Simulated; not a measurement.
# MnSi: the cost of one run

Method: DFT r²SCAN, scalar-relativistic, plane waves, PAW (the target; the first runs use scalar-relativistic PBE).

The COD entry's cell or inner coordinates are ideal or old and differ from later refinements, so a difference from it is no clean test against experiment.

### 1 The system as given

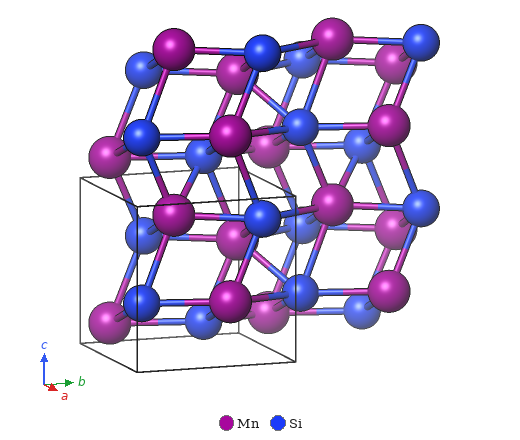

Start, viewed slightly off an axis; manganese purple, silicon blue. 1×2×2 cells are drawn.

As a file:

```cif
data_structure
_symmetry_space_group_name_H-M 'P2_13'
_symmetry_Int_Tables_number 198
_cell_length_a 4.5480
_cell_length_b 4.5480
_cell_length_c 4.5480
_cell_angle_alpha 90.000
_cell_angle_beta 90.000
_cell_angle_gamma 90.000
_cell_volume 94.07
loop_
_atom_site_label
_atom_site_type_symbol
_atom_site_symmetry_multiplicity
_atom_site_Wyckoff_symbol
_atom_site_fract_x
_atom_site_fract_y
_atom_site_fract_z
_atom_site_occupancy
Mn1 Mn 4 a 0.13800 0.13800 0.13800 1
Si1 Si 4 a 0.84600 0.84600 0.84600 1
```

Starting moments: Mn 3.50 μB.

### 2 Full relaxation (PBE, 4×4×4 mesh)

input.yaml

```yaml
crystal:
  lattice:
    - [4.548, 0.0, 0.0]
    - [0.0, 4.548, 0.0]
    - [0.0, 0.0, 4.548]
  atoms:
    - { symbol: Mn, position: [0.138, 0.138, 0.138], spin: 3.5 }
    - { symbol: Mn, position: [0.362, 0.862, 0.638], spin: 3.5 }
    - { symbol: Mn, position: [0.638, 0.362, 0.862], spin: 3.5 }
    - { symbol: Mn, position: [0.862, 0.638, 0.362], spin: 3.5 }
    - { symbol: Si, position: [0.846, 0.846, 0.846] }
    - { symbol: Si, position: [0.654, 0.154, 0.346] }
    - { symbol: Si, position: [0.346, 0.654, 0.154] }
    - { symbol: Si, position: [0.154, 0.346, 0.654] }
basis:
  ecutwfc: 420
  ecutrho_ratio: 4
kpoints:
  mp_grid: { grid: [4, 4, 4] }
hamiltonian:
  xc: pbe
scf:
  occupations: { method: gaussian, width: 0.05 }
output:
  forces: true
  stress: true
  eigenvalues: true
  populations: true
magnetization:
  spin_polarized: true
relax:
  f_tol: 0.03
  max_steps: 60
  cell: { stress_tol: 0.3 }
```

Run with:

```
$ dft run input.yaml --threads 4 --pin off --max-ram 10240MiB --backend cpu --events-out ev --progress --plain --runs-dir out
```

Q: Estimate wall time and peak memory on 4 threads of AMD EPYC 9B14 (Zen 4), shared host.

About 8.6 s, with a peak of 0.54 GiB.
